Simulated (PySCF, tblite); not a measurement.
# CHN: fragmentation of the cation

Wanted: fragmentation of the cation for CHN (`C#N`).

Computed with tblite 0.8.0 and PySCF 2.14.0 and routines of our own; the level stands in each step. Atoms count from 0.

**What was measured.**

In solid argon at 5 K, infrared absorption places the bend of HCN at 720.9 ± 0.2 cm⁻¹, the C–N stretch of the isolated molecule at 2093.1 cm⁻¹ and the C–H stretch at 3305.5 ± 0.2 cm⁻¹ [3]. Gaseous HCN formed by 193 nm photolysis of methyl cyanoformate emits near 700 cm⁻¹ (bend), 1410 cm⁻¹ (bend overtone) and 3310 cm⁻¹ (C–H stretch), bands that emerge only after spectral reconstruction [1]. The two C–H positions agree within the 12 cm⁻¹ resolution of the emission spectra. The difference in the bend is no measure of the matrix shift, as the emission band lies at the edge of the detected range and the gas-phase fundamental is roughly 710 cm⁻¹. A harmonic calculation should place the C–H stretch roughly 130 cm⁻¹ above the observed fundamental. In circumstellar gas around V4334 Sgr, low-resolution absorption features at 14.03 and 14.14 µm are assigned to the 2ν₂–ν₂ hot band of H¹²CN and the Q branch of H¹³CN [2].

For HCN in a large excess of solid NH₃, isothermal infrared kinetics between 60 and 105 K give an Arrhenius activation energy of 2.7 ± 0.4 kJ/mol for the formation of NH₄⁺CN⁻, with a prefactor of only 0.016 s⁻¹ [4]. So small a prefactor suggests an effective energy for the ice, not the barrier of an elementary gas-phase step.

Sources

[1] "Predissociation of methyl cyanoformate: The HCN and HNC channels" (2016, arXiv:1606.06230)
[2] "The infrared view of dust and molecules around V4334 Sgr (Sakurai's Object): a 20-year retrospective" (2020, arXiv:2002.00907)
[3] "Cyanides, Isocyanides, and Hydrides of Zn, Cd and Hg from Metal Atom and HCN Reactions: Matrix Infrared Spectra and Electronic Structure Calculations" (2021, doi:10.1002/cphc.202100011)
[4] "The thermal reactivity of HCN and NH3 in interstellar ice analogues" (2012, arXiv:1210.7066)

The values used for the comparison:

From a printed reference work, monograph, for the gas of CHN: ionisation energy 13.6 eV (vertical).

From NIST CCCBDB values in ase.data.cccbdb_ip, for the gas of CHN: ionisation energy 13.6 eV (adiabatic).

The runs below are set against these values where they give the same quantity.

## 1. The system as given

3 atoms, charge 0, multiplicity 1; geometry from: start built from the parent or by distance geometry.

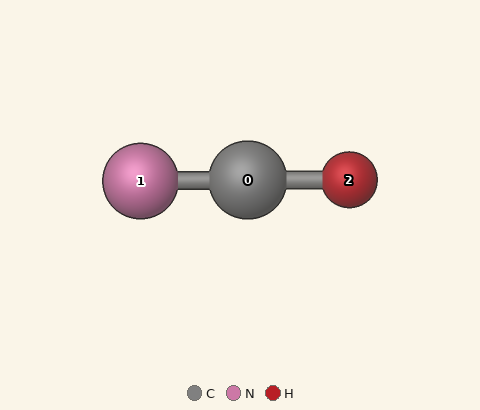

The starting geometry (carbon grey, nitrogen pink, hydrogen red).

## 2. Geometry optimisation with GFN2-xTB

What the job is given:

```
{"job": {"kind": "relax", "xc": "GFN2-xTB", "basis": "xTB"}, "charge": 0, "multiplicity": 1}
C     -0.012400    -0.002900    -0.005300
N      1.116800     0.022400    -0.023000
H     -1.081400    -0.024600     0.003200
```

The run is started by

```sh
OMP_NUM_THREADS=1 python redox_run.py task.json out
```

The driver reads the jobs from task.json and runs them one after another.

Output:

```text
step      E/eV     max force
  0    -149.76696    1.444
  1    -149.71983    3.930
  2    -149.77313    0.131
  3    -149.77323    0.029
  4    -149.77325    0.018
  5    -149.77326    0.013
  6    -149.77327    0.012
  7    -149.77327    0.005
```

Along the way: (the energy doesn't fall at every step)

```tsv
step	energy from step 0 (eV)	largest force (eV/Å)
0	0.0000	1.4442
1	0.0471	3.9298
2	-0.0062	0.1307
3	-0.0063	0.0288
4	-0.0063	0.0183
5	-0.0063	0.0127
6	-0.0063	0.0122
7	-0.0063	0.0050
```

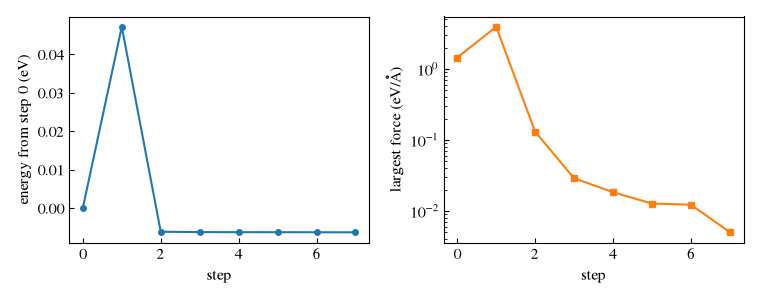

Energy and largest force along the relaxation.

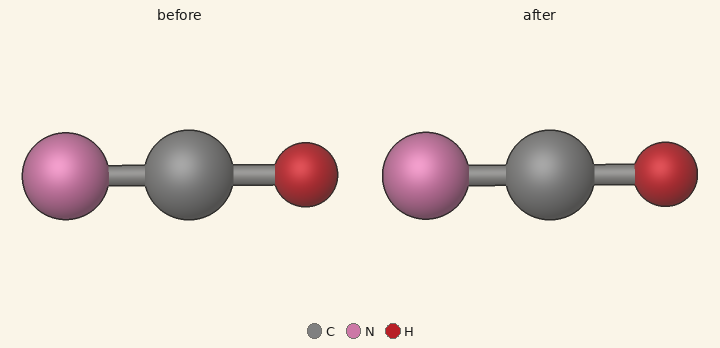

The geometry before (left) and after (right).

Distances of close pairs at the start and the end, largest changes first:

```tsv
bond	before (Å)	after (Å)	change (Å)
C0–H2	1.069	1.058	-0.011
C0–N1	1.130	1.138	+0.008
```

The final coordinates are the input of the step that follows.

## 3. Vibrational analysis with GFN2-xTB

What the job is given:

```
{"job": {"kind": "ir", "xc": "GFN2-xTB", "basis": "xTB"}, "charge": 0, "multiplicity": 1}
C     -0.018772    -0.002262    -0.008037
N      1.118531     0.022113    -0.021687
H     -1.076797    -0.024927     0.004618
```

Output:

```text
mode    cm-1     km/mol
  1     776.5     10.30
  2     776.6     10.30
  3    2295.5     25.50
  4    3288.1      9.23
ZPE 42.687  H(298)-E 51.812  G(298)-E -8.127 kJ/mol  S 201.04 J/(mol K)
```

The strongest bands and the atoms that carry them (share of the mass-weighted mode):

```tsv
cm⁻¹	km/mol	atoms
776	10.3	H2 73 %, C0 23 %
777	10.3	H2 73 %, C0 23 %
2296	25.5	N1 47 %, C0 40 %, H2 13 %
3288	9.2	H2 83 %, C0 15 %
```

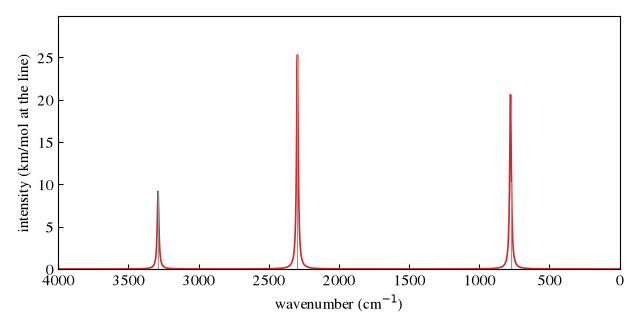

The infrared spectrum from these modes, unscaled. Lines are broadened to a width of 14 cm⁻¹ (Lorentzian).

## 4. Geometry optimisation at PBE0-D3(BJ)/def2-SVP

What the job is given:

```
{"job": {"xc": "PBE0", "basis": "def2-SVP", "d3": "d3bj", "grid": 1, "kind": "geom"}, "charge": 0, "multiplicity": 1}
C     -0.018772    -0.002262    -0.008037
N      1.118531     0.022113    -0.021687
H     -1.076797    -0.024927     0.004618
```

Output:

```text
step   0  E = -93.23654103  max force = 0.042475
step   1  E = -93.23750402  max force = 0.002247
step   2  E = -93.23750704  max force = 0.000301
optimisation converged
```

Run time: 0.66 s. Hardware: 1 thread of Arm Neoverse V2, shared host.

Along the way:

```tsv
step	energy from step 0 (eV)	largest force component (eV/Å)
0	0.0000	2.1842
1	-0.0262	0.1155
2	-0.0263	0.0155
```

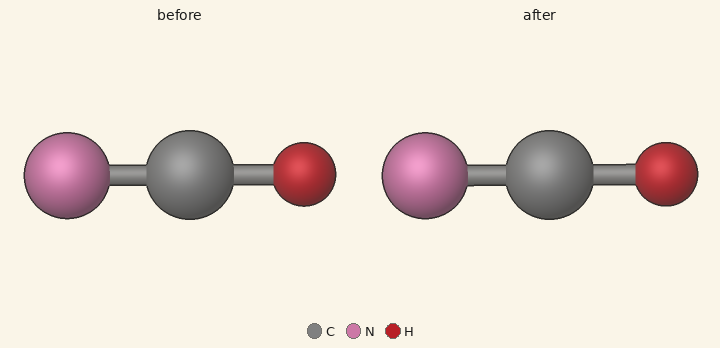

The geometry before (left) and after (right).

Distances of close pairs at the start and the end, largest changes first:

```tsv
bond	before (Å)	after (Å)	change (Å)
C0–H2	1.058	1.079	+0.021
C0–N1	1.138	1.154	+0.016
```

The next job starts from the end point, and lists it.

```tsv
at the end point	value
point group (found at 0.08 Å tolerance)	Cinfv
rotational constants (GHz, main isotopes)	44.291, 44.291
dipole moment (D)	2.90
```

## 5. Harmonic vibrations (CHN): PBE0-D3(BJ)/def2-SVP

What the job is given:

```
{"job": {"xc": "PBE0", "basis": "def2-SVP", "d3": "d3bj", "grid": 2, "kind": "hessian"}, "charge": 0, "multiplicity": 1}
C     -0.017268    -0.002243    -0.008052
N      1.136236     0.023059    -0.022237
H     -1.096317    -0.025846     0.005178
```

Output:

```text
coarse grid: 2768 points
cycle   1  E = -93.1920722426  dE =  1.063e-01  |g| = 3.564e-01  |ddm| = 1.897e+00
cycle   2  E = -93.0577535337  dE =  1.343e-01  |g| = 8.472e-01  |ddm| = 7.836e-01
cycle   3  E = -93.2264097905  dE = -1.687e-01  |g| = 3.414e-02  |ddm| = 5.357e-01
cycle   4  E = -93.2267039611  dE = -2.942e-04  |g| = 1.288e-02  |ddm| = 4.391e-02
cycle   5  E = -93.2267452787  dE = -4.132e-05  |g| = 7.294e-04  |ddm| = 1.258e-02
cycle   6  E = -93.2267454107  dE = -1.319e-07  |g| = 2.018e-04  |ddm| = 7.943e-04
final grid: 27576 points
cycle   7  E = -93.2375129482  dE = -4.583e-06  |g| = 2.168e-03  |ddm| = 6.963e-03
cycle   8  E = -93.2375128544  dE =  9.372e-08  |g| = 2.427e-03  |ddm| = 3.953e-03
cycle   9  E = -93.2375139335  dE = -1.079e-06  |g| = 1.219e-03  |ddm| = 2.166e-03
cycle  10  E = -93.2375142682  dE = -3.347e-07  |g| = 2.263e-05  |ddm| = 7.860e-04
cycle  11  E = -93.2375142683  dE = -9.990e-11  |g| = 5.769e-06  |ddm| = 2.097e-05
converged SCF energy = -93.2375142683

mode    cm-1
  1     771.4
  2     771.4
  3    2241.9
  4    3475.4
ZPE 43.425  H(298)-E 52.559  G(298)-E -7.466 kJ/mol  S 201.33 J/(mol K)
```

Wall time 1.9 s (1 thread of Arm Neoverse V2, shared host).

Zero-point energy 43.42 kJ/mol (xTB gave 42.69).

## 6. Geometry optimisation with GFN2-xTB

This step treats CHN+ (doublet), labelled `C#[N+]` (the label fixes atoms and charge, not where charge and spin sit).

What the job is given:

```
{"job": {"kind": "relax", "xc": "GFN2-xTB", "basis": "xTB"}, "charge": 1, "multiplicity": 2}
C     -0.001000    -0.008400    -0.013300
N      1.125500     0.031700    -0.045300
H     -1.078900    -0.033500     0.008400
```

Output:

```text
step      E/eV     max force
  0    -132.25646    1.209
  1    -132.24237    2.910
  2    -132.26990    0.072
  3    -132.27003    0.028
  4    -132.27005    0.023
  5    -132.27008    0.019
  6    -132.27011    0.020
  7    -132.27012    0.009
```

Relaxation path: (the energy doesn't fall at every step)

```tsv
step	energy from step 0 (eV)	largest force (eV/Å)
0	0.0000	1.2094
1	0.0141	2.9103
2	-0.0134	0.0721
3	-0.0136	0.0278
4	-0.0136	0.0230
5	-0.0136	0.0188
6	-0.0136	0.0201
7	-0.0137	0.0090
```

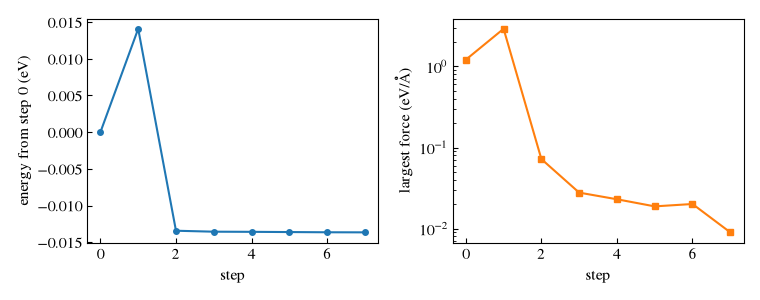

Energy and largest force along the relaxation.

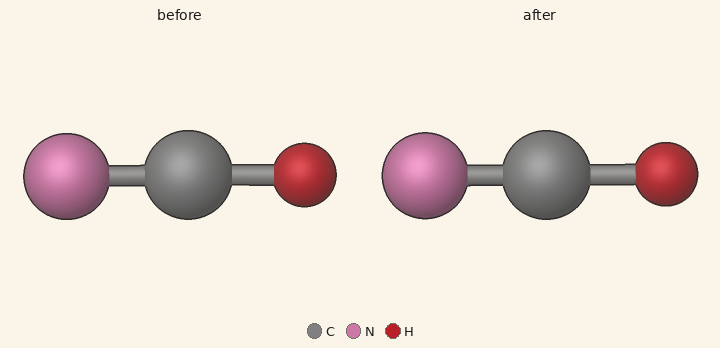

Before and after, at one scale.

Distances of close pairs at the start and the end, largest changes first:

```tsv
bond	before (Å)	after (Å)	change (Å)
C0–H2	1.078	1.110	+0.032
C0–N1	1.128	1.125	-0.003
```

The final coordinates are the input of the step that follows.

## 7. Infrared spectrum with GFN2-xTB

What the job is given:

```
{"job": {"kind": "ir", "xc": "GFN2-xTB", "basis": "xTB"}, "charge": 1, "multiplicity": 2}
C      0.010310    -0.003573    -0.016580
N      1.134308     0.029728    -0.043968
H     -1.099005    -0.036260     0.010331
```

Output:

```text
mode    cm-1     km/mol
  1     623.3     82.79
  2     623.3     82.81
  3    2279.8    131.14
  4    2799.5    571.19
ZPE 37.837  H(298)-E 47.288  G(298)-E -16.538 kJ/mol  S 214.08 J/(mol K)
```

The strongest bands and the atoms that carry them (share of the mass-weighted mode):

```tsv
cm⁻¹	km/mol	atoms
623	82.8	H2 71 %, C0 24 %
623	82.8	H2 71 %, C0 24 %
2280	131.1	N1 40 %, H2 34 %, C0 26 %
2800	571.2	H2 62 %, C0 29 %
```

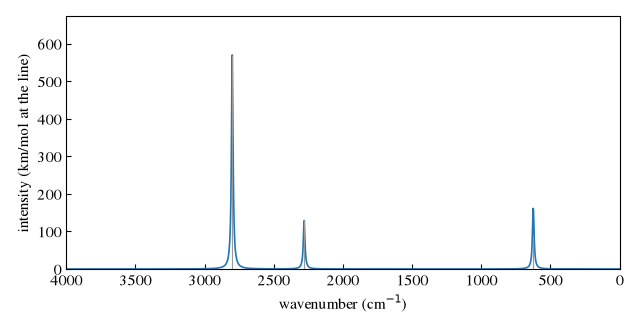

The infrared spectrum from these modes, unscaled. Lines are broadened to a width of 14 cm⁻¹ (Lorentzian).

## 8. Geometry optimisation at PBE0-D3(BJ)/def2-SVP

This step treats CHN+ (doublet), labelled `C#[N+]` (the label fixes atoms and charge, not where charge and spin sit).

What the job is given:

```
{"job": {"xc": "PBE0", "basis": "def2-SVP", "d3": "d3bj", "grid": 1, "kind": "geom"}, "charge": 1, "multiplicity": 2}
C      0.010310    -0.003573    -0.016580
N      1.134308     0.029728    -0.043968
H     -1.099005    -0.036260     0.010331
```

Output:

```text
step   0  E = -92.72589997  max force = 0.225552
step   1  E = -92.74243055  max force = 0.010173
step   2  E = -92.74253665  max force = 0.005099
step   3  E = -92.74255062  max force = 0.000789
step   4  E = -92.74255083  max force = 0.000042
optimisation converged
```

Run time: 1.2 s. Hardware: 1 thread of Arm Neoverse V2, shared host.

Step by step:

```tsv
step	energy from step 0 (eV)	largest force component (eV/Å)
0	0.0000	11.5984
1	-0.4498	0.5231
2	-0.4527	0.2622
3	-0.4531	0.0406
4	-0.4531	0.0022
```

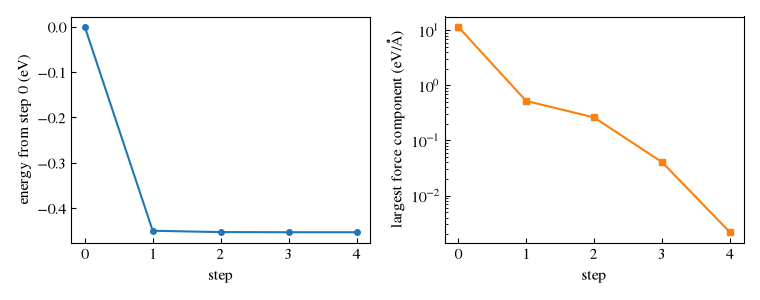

Energy and force, step by step.

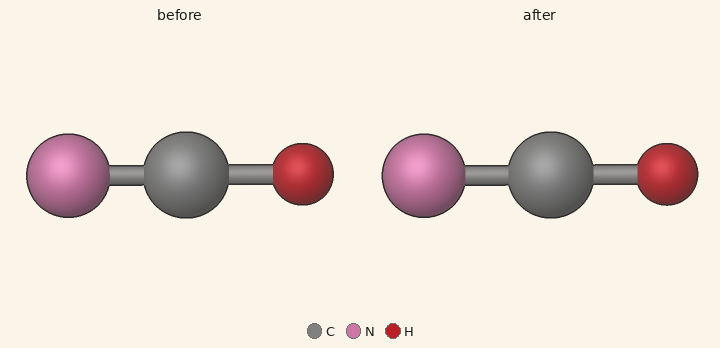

Before and after, at one scale.

Close pairs (by a distance rule), those that changed most:

```tsv
bond	before (Å)	after (Å)	change (Å)
C0–N1	1.125	1.212	+0.087
C0–H2	1.110	1.108	-0.002
```

The next job starts from the end point, and lists it.

```tsv
at the end point	value
point group (found at 0.08 Å tolerance)	Cinfv
rotational constants (GHz, main isotopes)	40.440, 40.440
⟨S²⟩	0.752
```

## 9. Harmonic vibrations (CHN+ (doublet), C#[N+]): PBE0-D3(BJ)/def2-SVP

What the job is given:

```
{"job": {"xc": "PBE0", "basis": "def2-SVP", "d3": "d3bj", "grid": 2, "kind": "hessian"}, "charge": 1, "multiplicity": 2}
C     -0.019465    -0.004756    -0.015939
N      1.191433     0.031268    -0.045658
H     -1.126729    -0.037505     0.011173
```

Output:

```text
coarse grid: 2768 points
cycle   1  E = -92.6868535783  dE =  4.984e-01  |g| = 2.637e-01  |ddm| = 1.327e+00
cycle   2  E = -92.6979352796  dE = -1.108e-02  |g| = 2.588e-01  |ddm| = 4.964e-01
cycle   3  E = -92.7223284386  dE = -2.439e-02  |g| = 1.424e-01  |ddm| = 2.939e-01
cycle   4  E = -92.7316686723  dE = -9.340e-03  |g| = 1.187e-02  |ddm| = 1.075e-01
cycle   5  E = -92.7317484245  dE = -7.975e-05  |g| = 1.897e-03  |ddm| = 1.165e-02
cycle   6  E = -92.7317514780  dE = -3.053e-06  |g| = 3.780e-04  |ddm| = 2.244e-03
final grid: 27576 points
cycle   7  E = -92.7425563811  dE = -4.156e-06  |g| = 1.028e-03  |ddm| = 4.125e-03
cycle   8  E = -92.7425563716  dE =  9.484e-09  |g| = 1.265e-03  |ddm| = 1.936e-03
cycle   9  E = -92.7425570736  dE = -7.019e-07  |g| = 4.599e-04  |ddm| = 1.160e-03
cycle  10  E = -92.7425572112  dE = -1.376e-07  |g| = 1.217e-04  |ddm| = 4.223e-04
cycle  11  E = -92.7425572772  dE = -6.601e-08  |g| = 4.836e-05  |ddm| = 4.855e-04
cycle  12  E = -92.7425572901  dE = -1.288e-08  |g| = 1.276e-05  |ddm| = 2.869e-04
cycle  13  E = -92.7425572906  dE = -4.295e-10  |g| = 3.214e-06  |ddm| = 4.647e-05
cycle  14  E = -92.7425572906  dE = -5.873e-11  |g| = 2.208e-06  |ddm| = 1.514e-05
converged SCF energy = -92.7425572906

mode    cm-1
  1     282.5
  2     750.9
  3    1960.6
  4    3206.2
ZPE 37.086  H(298)-E 47.172  G(298)-E -18.152 kJ/mol  S 219.10 J/(mol K)
```

Run time: 3.4 s. Hardware: 1 thread of Arm Neoverse V2, shared host.

Zero-point energy 37.09 kJ/mol (xTB gave 37.84).

## 10. Single point (CHN): PBE0-D3(BJ)/def2-TZVP

Geometry: PBE0-D3(BJ)/def2-SVP.

What the job is given:

```
{"job": {"kind": "sp", "xc": "PBE0", "basis": "def2-TZVP", "d3": "d3bj", "grid": 2}, "charge": 0, "multiplicity": 1}
C     -0.017268    -0.002243    -0.008052
N      1.136236     0.023059    -0.022237
H     -1.096317    -0.025846     0.005178
```

Output:

```text
coarse grid: 2768 points
cycle   1  E = -93.3150482182  dE =  1.133e-01  |g| = 3.622e-01  |ddm| = 1.401e+00
cycle   2  E = -93.1830148109  dE =  1.320e-01  |g| = 8.541e-01  |ddm| = 6.412e-01
cycle   3  E = -93.3492034801  dE = -1.662e-01  |g| = 4.287e-02  |ddm| = 4.376e-01
cycle   4  E = -93.3496011361  dE = -3.977e-04  |g| = 1.767e-02  |ddm| = 4.238e-02
cycle   5  E = -93.3496717945  dE = -7.066e-05  |g| = 8.856e-04  |ddm| = 1.108e-02
cycle   6  E = -93.3496720438  dE = -2.494e-07  |g| = 2.191e-04  |ddm| = 9.221e-04
final grid: 27576 points
cycle   7  E = -93.3458581128  dE = -1.113e-05  |g| = 2.592e-03  |ddm| = 1.671e-02
cycle   8  E = -93.3458586318  dE = -5.190e-07  |g| = 2.089e-03  |ddm| = 3.746e-03
cycle   9  E = -93.3458594759  dE = -8.441e-07  |g| = 8.565e-04  |ddm| = 1.644e-03
cycle  10  E = -93.3458596262  dE = -1.503e-07  |g| = 1.619e-04  |ddm| = 4.369e-04
cycle  11  E = -93.3458596319  dE = -5.698e-09  |g| = 1.097e-05  |ddm| = 8.156e-05
converged SCF energy = -93.3458596319
```

It took 0.37 s on 1 thread of Arm Neoverse V2, shared host.

## 11. Single point (CHN+ (doublet)): PBE0-D3(BJ)/def2-TZVP

Geometry: PBE0-D3(BJ)/def2-SVP, that of another charge or spin state.

What the job is given:

```
{"job": {"kind": "sp", "xc": "PBE0", "basis": "def2-TZVP", "d3": "d3bj", "grid": 2}, "charge": 1, "multiplicity": 2}
C     -0.017268    -0.002243    -0.008052
N      1.136236     0.023059    -0.022237
H     -1.096317    -0.025846     0.005178
```

Output:

```text
final grid: 27576 points
cycle   1  E = -92.8468422460  dE = -5.603e-11  |g| = 3.409e-06  |ddm| = 8.013e-06
converged SCF energy = -92.8468422460
```

It took 1.6 s on 1 thread of Arm Neoverse V2, shared host.

(Continued in part 2 of 4.)
